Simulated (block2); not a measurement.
# HO2 (hydroperoxy): DMRG/STO-3G

What is the vertical electron affinity of HO2 (hydroperoxy) at DMRG/STO-3G? 

The calculation is run with block2 0.5.4.

3 further runs of the same task are left out: 1 that didn't finish, 2 set aside as unsound or not needed.

**Experimental background.**

Laser magnetic resonance on the gaseous radical gives the rotational constants. An early determination, taken from a reference work, has A = 20.358 ± 0.003 cm⁻¹, B = 1.1179 ± 0.0008 cm⁻¹ and C = 1.0567 ± 0.0005 cm⁻¹ [3].

Matrix-isolation spectroscopy gives the vibrational fundamentals. A reference work lists the O–H stretch at 3414 cm⁻¹, the bend at 1389 cm⁻¹ and the O–O stretch at 1101 cm⁻¹ [8]. Infrared spectra of carbon-doped solid argon at 10 K, irradiated with vacuum-ultraviolet light, show a band at 1388.5 cm⁻¹ that is assigned to HOO and labelled ν₁ [7]. Its position is that of the bend, usually numbered ν₂. The O–H stretch needs the most care in a comparison: a harmonic calculation on the free molecule should lie higher by roughly 250 cm⁻¹, mostly through anharmonicity, with a matrix shift of some 20 cm⁻¹ included.

Electron spectroscopy of the gas gives a vertical ionisation energy of 11.5 eV for the outermost valence shell [1]. Another reference work gives a first ionisation energy of 11.35 ± 0.01 eV [2]. The lower figure is what would be expected of an adiabatic threshold, so the two need not conflict.

Thermochemical compilations give the enthalpy of formation of the gas from the elements. One evaluation has 15.2 kJ/mol at 0 K and 12.3 kJ/mol at 298 K [4]. An older 298 K value of 13.8 ± 3.3 kJ/mol [6] agrees with the latter within its uncertainty, whereas another old value, 22.2 ± 8 kJ/mol [5], is too high. Zero-point motion raises the 0 K enthalpy by roughly 15 kJ/mol over a purely electronic reaction energy, because the radical holds more zero-point energy than the H₂ and O₂ from which it is formed.

Sources

[1] a printed reference work, on molecular photoionization in astrophysics and aeronomy
[2] a printed reference work, on ionisation energies of gas-phase atoms and small molecules
[3] a printed reference work, on laser magnetic resonance spectra of gaseous free radicals
[4] a printed reference work, on gas-phase enthalpies of formation of atmospheric species
[5] a printed reference work, on heats of formation of free radicals
[6] a printed reference work, on standard thermodynamic properties of minerals and gases
[7] "Laboratory experiments on the low temperature formation of carbonaceous grains in the ISM" (2017, arXiv:1710.08445)
[8] a printed reference work, on vibrational frequencies of small inorganic molecules

This is context; the session makes no direct comparison.

**1. The molecule**

HO2 has 3 atoms, charge 0, and is taken as a doublet. SMILES: `[O]O`. The coordinates come from a GFN2-xTB relaxation.

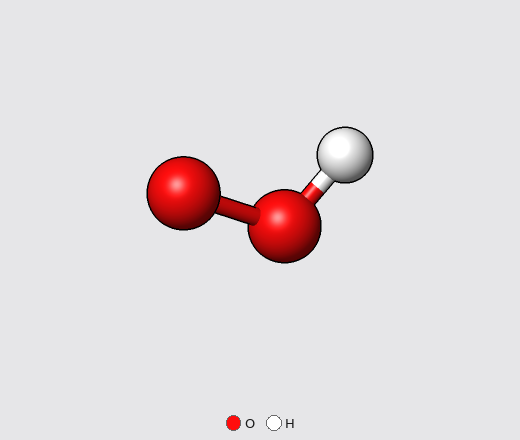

The structure, seen from a chosen angle (oxygen red, hydrogen white).

**2. A single-point energy at DMRG/STO-3G**

prepare.py

```python
from pyscf import ao2mo, cc, dft, gto, mcscf, mp, scf
from pyscf.tools import fcidump

mol = gto.M(atom="""
O     -0.366460     0.947510    -0.094170
O     -0.239810    -0.346560    -0.168450
H      0.606270    -0.600950     0.262620
""", basis="sto-3g", charge=0, spin=1, verbose=4, max_memory=2000)
print("nao = %d" % (mol.nao))
mf = scf.ROHF(mol)
mf.conv_tol = 1e-10
mf.max_cycle = 200
mf.kernel()
if not mf.converged:
    mf = mf.newton().run(mf.mo_coeff, mf.mo_occ)
print("E(HF) = %.10f" % (mf.e_tot))
# single-reference ladder for comparison
ref = scf.UHF(mol).run(mf.make_rdm1(), conv_tol=1e-10)
pt = mp.MP2(ref, frozen=2).run()
mycc = cc.CCSD(ref, frozen=2)
mycc.max_cycle = 150
mycc.kernel()
print(f"MP2 total energy = {pt.e_tot:.10f}")
if mycc.converged:
    print(f"E(CCSD) = {mycc.e_tot:.10f}")
    print(f"CCSD(T) total energy = {mycc.e_tot + mycc.ccsd_t():.10f}")
# a few density functionals on the same geometry and basis
ks = dft.UKS(mol, xc="camb3lyp").set(conv_tol=1e-9, verbose=3).run(mf.make_rdm1())
if ks.converged:
    print("E(CAM-B3LYP) = %.8f" % (ks.e_tot))
ks = dft.UKS(mol, xc="r2scan").set(conv_tol=1e-9, verbose=3).run(mf.make_rdm1())
if ks.converged:
    print("E(r2SCAN) = %.8f" % (ks.e_tot))
ks = dft.UKS(mol, xc="blyp").set(conv_tol=1e-9, verbose=3).run(mf.make_rdm1())
if ks.converged:
    print("E(BLYP) = %.8f" % (ks.e_tot))
ks = dft.UKS(mol, xc="b3lyp").set(conv_tol=1e-9, verbose=3).run(mf.make_rdm1())
if ks.converged:
    print(f"E(B3LYP) = {ks.e_tot:.8f}")
# rotate to MP2 natural orbitals
occ_no, mo = mcscf.addons.make_natural_orbitals(mp.MP2(mf.to_uhf(), frozen=2).run())
mf.mo_coeff = mo
# write the integrals of the correlated orbitals
cas = mcscf.CASCI(mf, 9, 13)
h1, ecore = cas.get_h1eff()
fcidump.from_integrals("FCIDUMP", h1, cas.get_h2eff(), 9, 13, nuc=ecore, ms=1)
# FCI check
ci = mcscf.CASCI(mf, 9, (7, 6))
ci.fix_spin_(ss=0.75)
ci.fcisolver.conv_tol = 1e-10
ci.fcisolver.max_cycle = 200
ci.kernel()
print(f"FCI energy = {ci.e_tot:.10f}")
```

dmrg.conf

```
sym c1
orbitals FCIDUMP
nelec 13
spin 1
irrep 1
occ 2 2 2 2 2 2 1 0 0
cbias 0.1
schedule
0 50 1E-08 1E-04
2 100 1E-08 1E-05
6 100 1E-09 0.0
end
maxiter 12
sweep_tol 1E-06
fiedler
mem 2g
num_thrds 1
prefix ./tmp
outputlevel 1
onepdm
```

Started as:

```
$ python prepare.py && block2main dmrg.conf
```

The log of the run:

```text
$ python prepare.py

[INPUT] verbose = 4
[INPUT] num. atoms = 3
[INPUT] num. electrons = 17
[INPUT] charge = 0
[INPUT] spin (= nelec alpha-beta = 2S) = 1
[INPUT] symmetry False subgroup None
[INPUT] Mole.unit = angstrom
[INPUT] Symbol           X                Y                Z      unit          X                Y                Z       unit  Magmom
[INPUT]  1 O     -0.366460000000   0.947510000000  -0.094170000000 AA   -0.692509035608   1.790534400287  -0.177955509150 Bohr   0.0
[INPUT]  2 O     -0.239810000000  -0.346560000000  -0.168450000000 AA   -0.453175221932  -0.654903485729  -0.318324365683 Bohr   0.0
[INPUT]  3 H      0.606270000000  -0.600950000000   0.262620000000 AA    1.145684257540  -1.135630914557   0.496279874833 Bohr   0.0

nuclear repulsion = 32.5829639831539
number of shells = 7
number of NR pGTOs = 33
number of NR cGTOs = 11
basis = sto-3g
ecp = {}
CPU time:         0.59
nao = 11

******** <class 'pyscf.scf.rohf.ROHF'> ********
method = ROHF
initial guess = minao
damping factor = 0
level_shift factor = 0
DIIS = <class 'pyscf.scf.diis.CDIIS'>
diis_start_cycle = 1
diis_space = 8
diis_damp = 0
SCF conv_tol = 1e-10
SCF conv_tol_grad = None
SCF max_cycles = 200
direct_scf = True
direct_scf_tol = 1e-13
chkfile to save SCF result = tmpqpm98vkl
max_memory 2000 MB (current use 108 MB)
num. doubly occ = 8  num. singly occ = 1
[... 86 lines left out ...]
converged SCF energy = -148.192160832196  <S^2> = 0.75320971  2S+1 = 2.0032071
[... 38 lines left out ...]
UCCSD converged
[... 4 lines left out ...]
CCSD(T) total energy = -148.2750105756
[... 20 lines left out ...]
converged SCF energy = -148.791081030604  <S^2> = 0.75070947  2S+1 = 2.0007093
[... 21 lines left out ...]
converged SCF energy = -148.828533505791  <S^2> = 0.75053291  2S+1 = 2.0005328
[... 30 lines left out ...]
CASCI converged
[... 37 lines left out ...]
integral sym error =            0
[... 30 lines left out ...]
Sweep =    5 | Direction = backward | Bond dimension =  100 | Noise =  1.00e-05 | Dav threshold =  1.00e-08
Time elapsed =      1.063 | E =    -148.2758333924 | DE = 8.26e-12 | DW = 4.73473e-10

Sweep =    6 | Direction =  forward | Bond dimension =  100 | Noise =  0.00e+00 | Dav threshold =  1.00e-09
Time elapsed =      1.182 | E =    -148.2758334103 | DE = -1.79e-08 | DW = 2.35863e-16

Final canonical form =  LLLLLLLLC 7
DMRG Energy = -148.275833410340965
npdm string = ['(C+D)0']

Build NPDM MPO | Nsites =     9 | Nmaxops =  2 | SymbolFree = T | Cutoff = 0.00e+00
 Site =     0 /     9 .. L =        4 R =        1 M =            0 Tmid = 0.000 T = 0.000
 Site =     1 /     9 .. L =        4 R =       17 M =           17 Tmid = 0.000 T = 0.000
 Site =     2 /     9 .. L =        4 R =       15 M =           15 Tmid = 0.000 T = 0.000
 Site =     3 /     9 .. L =        4 R =       13 M =           13 Tmid = 0.000 T = 0.000
 Site =     4 /     9 .. L =        4 R =       11 M =           11 Tmid = 0.000 T = 0.000
 Site =     5 /     9 .. L =        4 R =        9 M =            9 Tmid = 0.000 T = 0.000
 Site =     6 /     9 .. L =        4 R =        7 M =            7 Tmid = 0.000 T = 0.000
 Site =     7 /     9 .. L =        4 R =        5 M =            5 Tmid = 0.000 T = 0.000
 Site =     8 /     9 .. L =        1 R =        4 M =            4 Tmid = 0.000 T = 0.000
Ttotal =      0.000

Expectation | Direction = backward | BRA bond dimension =  100 | KET bond dimension =  100
Time elapsed =      0.039
NPDM Sorting | Nsites =     9 | Nmaxops =  2 | DotSite = 2 | SymbolFree = T | Compressed = T | LowMem = F | Mem = 648 B
Ttotal =      0.000

DMRG OCC =   1.997 1.998 1.995 1.965 1.972 1.953 1.034 0.053 0.033
```

Wall time 8 s (1 thread of Intel Xeon Platinum 8488C (Sapphire Rapids), shared host); peak memory 0.19 GiB.

**3. The singlet anion: a single-point energy at DMRG/STO-3G**

prepare.py

```python
from pyscf import ao2mo, cc, dft, gto, mcscf, mp, scf
from pyscf.tools import fcidump

geom = "mol.xyz"
mol = gto.M(
    atom=geom,
    basis="sto-3g",
    charge=-1,
    spin=0,
    verbose=3,
    max_memory=2000,
)
print("nao                      = %d" % (mol.nao))
mf = scf.RHF(mol)
mf.conv_tol = 1e-10
mf.max_cycle = 200
mf.kernel()
if not mf.converged:
    mf = mf.newton().run(mf.mo_coeff, mf.mo_occ)
print("SCF energy               = %.10f" % (mf.e_tot))
# MP2, CCSD and CCSD(T) with the same frozen core
ref = mf
pt = mp.MP2(ref, frozen=2).run()
mycc = cc.CCSD(ref, frozen=2)
mycc.max_cycle = 150
mycc.kernel()
print("E(MP2)                   = %.10f" % (pt.e_tot))
if mycc.converged:
    print(f"E(CCSD)                  = {mycc.e_tot:.10f}")
    print("E(CCSD(T))               = %.10f" % (mycc.e_tot + mycc.ccsd_t()))
    print("T1 diagnostic            = %.4f" % (mycc.get_t1_diagnostic()))
# a few density functionals on the same geometry and basis
ks = dft.RKS(mol, xc="camb3lyp").set(conv_tol=1e-9, verbose=3).run()
if ks.converged:
    print(f"E(CAM-B3LYP)             = {ks.e_tot:.8f}")
ks = dft.RKS(mol, xc="r2scan").set(conv_tol=1e-9, verbose=3).run()
if ks.converged:
    print(f"E(r2SCAN)                = {ks.e_tot:.8f}")
ks = dft.RKS(mol, xc="blyp").set(conv_tol=1e-9, verbose=3).run()
if ks.converged:
    print(f"E(BLYP)                  = {ks.e_tot:.8f}")
ks = dft.RKS(mol, xc="b3lyp").set(conv_tol=1e-9, verbose=3).run()
if ks.converged:
    print("E(B3LYP)                 = %.8f" % (ks.e_tot))
# natural orbitals of MP2 give a compact matrix product state
occ_no, mo = mcscf.addons.make_natural_orbitals(mp.MP2(mf, frozen=2).run())
mf.mo_coeff = mo
# write the integrals of the correlated orbitals
cas = mcscf.CASCI(mf, 9, 14)
h1, ecore = cas.get_h1eff()
fcidump.from_integrals("FCIDUMP", h1, cas.get_h2eff(), 9, 14, nuc=ecore, ms=0)
# FCI check
ci = mcscf.CASCI(mf, 9, (7, 7))
ci.fix_spin_(ss=0)
ci.fcisolver.conv_tol = 1e-10
ci.fcisolver.max_cycle = 200
ci.kernel()
print("exact diagonalisation    = %.10f" % (ci.e_tot))
```

dmrg.conf

```
sym c1
orbitals FCIDUMP
nelec 14
spin 0
irrep 1
occ 2 2 2 2 2 2 2 0 0
cbias 0.2
schedule
0 25 1E-08 1E-04
4 50 1E-08 1E-04
7 100 1E-08 1E-05
10 100 1E-09 0.0
end
maxiter 16
sweep_tol 1E-06
fiedler
mem 2g
num_thrds 1
prefix ./tmp
outputlevel 1
onepdm
```

Started as:

```
$ python prepare.py && block2main dmrg.conf
```

The log of the run:

```text
$ python prepare.py
nao                      = 11
converged SCF energy = -147.911530379739
SCF energy               = -147.9115303797
E(RMP2) = -147.956911593784  E_corr = -0.0453812140448712
E(SCS-RMP2) = -147.963102315725  E_corr = -0.0515719359863982
E(CCSD) = -147.9744882816887  E_corr = -0.06295790194985093
E(MP2)                   = -147.9569115938
E(CCSD)                  = -147.9744882817
CCSD(T) correction = -0.000438257593032329
E(CCSD(T))               = -147.9749265393
T1 diagnostic            = 0.0097
converged SCF energy = -148.511201248287
E(CAM-B3LYP)             = -148.51120125
converged SCF energy = -148.524403441925
E(r2SCAN)                = -148.52440344
converged SCF energy = -148.511105078132
E(BLYP)                  = -148.51110508
converged SCF energy = -148.567931389593
E(B3LYP)                 = -148.56793139
E(RMP2) = -147.956911593784  E_corr = -0.0453812140448712
E(SCS-RMP2) = -147.963102315725  E_corr = -0.0515719359863982
CASCI E = -147.975148578580  E(CI) = -50.6356520253200  S^2 = 0.0000000
exact diagonalisation    = -147.9751485786

$ block2main dmrg.conf

[... 33 lines left out ...]
integral sym error =            0
[... 42 lines left out ...]
Sweep =    9 | Direction = backward | Bond dimension =  100 | Noise =  1.00e-05 | Dav threshold =  1.00e-08
Time elapsed =      0.669 | E =    -147.9751485776 | DE = -2.13e-14 | DW = 1.54937e-14

Sweep =   10 | Direction =  forward | Bond dimension =  100 | Noise =  0.00e+00 | Dav threshold =  1.00e-09
Time elapsed =      0.710 | E =    -147.9751485781 | DE = -5.22e-10 | DW = 2.29645e-16

Final canonical form =  LLLLLLLLC 7
DMRG Energy = -147.975148578095741
npdm string = ['(C+D)0']

Build NPDM MPO | Nsites =     9 | Nmaxops =  2 | SymbolFree = T | Cutoff = 0.00e+00
 Site =     0 /     9 .. L =        4 R =        1 M =            0 Tmid = 0.000 T = 0.000
 Site =     1 /     9 .. L =        4 R =       17 M =           17 Tmid = 0.000 T = 0.000
 Site =     2 /     9 .. L =        4 R =       15 M =           15 Tmid = 0.000 T = 0.000
 Site =     3 /     9 .. L =        4 R =       13 M =           13 Tmid = 0.000 T = 0.000
 Site =     4 /     9 .. L =        4 R =       11 M =           11 Tmid = 0.000 T = 0.000
 Site =     5 /     9 .. L =        4 R =        9 M =            9 Tmid = 0.000 T = 0.000
 Site =     6 /     9 .. L =        4 R =        7 M =            7 Tmid = 0.000 T = 0.000
 Site =     7 /     9 .. L =        4 R =        5 M =            5 Tmid = 0.000 T = 0.000
 Site =     8 /     9 .. L =        1 R =        4 M =            4 Tmid = 0.000 T = 0.000
Ttotal =      0.000

Expectation | Direction = backward | BRA bond dimension =   69 | KET bond dimension =   69
Time elapsed =      0.023
NPDM Sorting | Nsites =     9 | Nmaxops =  2 | DotSite = 2 | SymbolFree = T | Compressed = T | LowMem = F | Mem = 648 B
Ttotal =      0.000

DMRG OCC =   1.999 1.998 1.997 1.997 1.991 1.972 1.969 0.037 0.039
```

Wall time 5.3 s (1 thread of Intel Xeon Platinum 8488C (Sapphire Rapids), shared host); peak memory 0.18 GiB.

**4. Outcome**

At DMRG/STO-3G, 2 core orbitals frozen:

| quantity | value |
| --- | --- |
| run 1, DMRG/STO-3G: total energy | -148.27583 Eh |
| singlet anion: total energy | -147.97515 Eh |
| singlet anion: T1 diagnostic of the CCSD step | 0.010 |
| vertical electron affinity (to the singlet anion) | -8.182 eV |

In words: The anion lies 8.18 eV (789 kJ/mol) above the neutral: the electron isn't bound at this level, and such a value depends on the basis. Without diffuse functions anions come out too high. In a minimal basis such a difference can be off by several eV, whatever the method.
